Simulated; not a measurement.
# Zr: the cost of one run

Computed with an electronic-structure code (DFT PBE, scalar-relativistic, plane waves, PAW, unless a step's input says otherwise).

1 further run of the same task is left out (set aside as unsound or not needed).

### Step 1. The structure to begin with

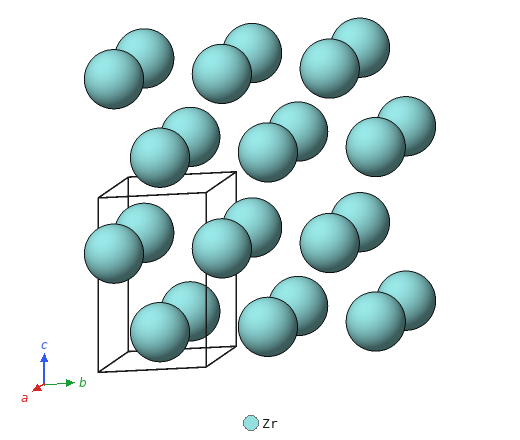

The starting structure, seen slightly off an axis (zirconium light teal). 2×3×2 cells are drawn.

As a file:

```
Zr
1.0
     3.23363    0.00000    0.00000
    -1.61681    2.80040    0.00000
     0.00000    0.00000    5.16749
Zr
2
Direct
  0.33333 0.66667 0.25000
  0.66667 0.33333 0.75000
```

It is the result of an earlier relaxation at this level (volume 23.40 Å³/atom; gap on the mesh: none (metal)).

### Step 2. A stricter relaxation, with the smearing for a metal

Response functions are second derivatives at a minimum, so forces and stress are first brought close to zero on the mesh and occupations that the response runs use.

File input.yaml:

```yaml
crystal:
  lattice:
    - [3.2336261668, 0.0, 0.0]
    - [-1.6168130834, 2.8004024068, 0.0]
    - [0.0, 0.0, 5.1674939362]
  atoms:
    - { symbol: Zr, position: [0.3333333333, 0.6666666667, 0.25] }
    - { symbol: Zr, position: [0.6666666667, 0.3333333333, 0.75] }
basis:
  ecutwfc: 420
kpoints:
  mp_grid: { grid: [18, 18, 8] }
hamiltonian:
  xc: pbe
scf:
  occupations: { method: fermi_dirac, width: 0.15 }
output:
  forces: true
  stress: true
  eigenvalues: true
relax:
  adjacent_minimum: "off"
  f_tol: 0.001
  max_steps: 60
  cell: { stress_tol: 0.01 }
```

Launch:

```sh
> dft run input.yaml --threads 1 --pin off --max-ram 3072MiB --backend cpu --events-out ev --progress --plain --runs-dir out
```

**Question.** How long does this run take on 1 thread of Intel Xeon 6975P-C (Granite Rapids), shared host, and how much memory does it need?

About 19 s, with a peak of 0.48 GiB.
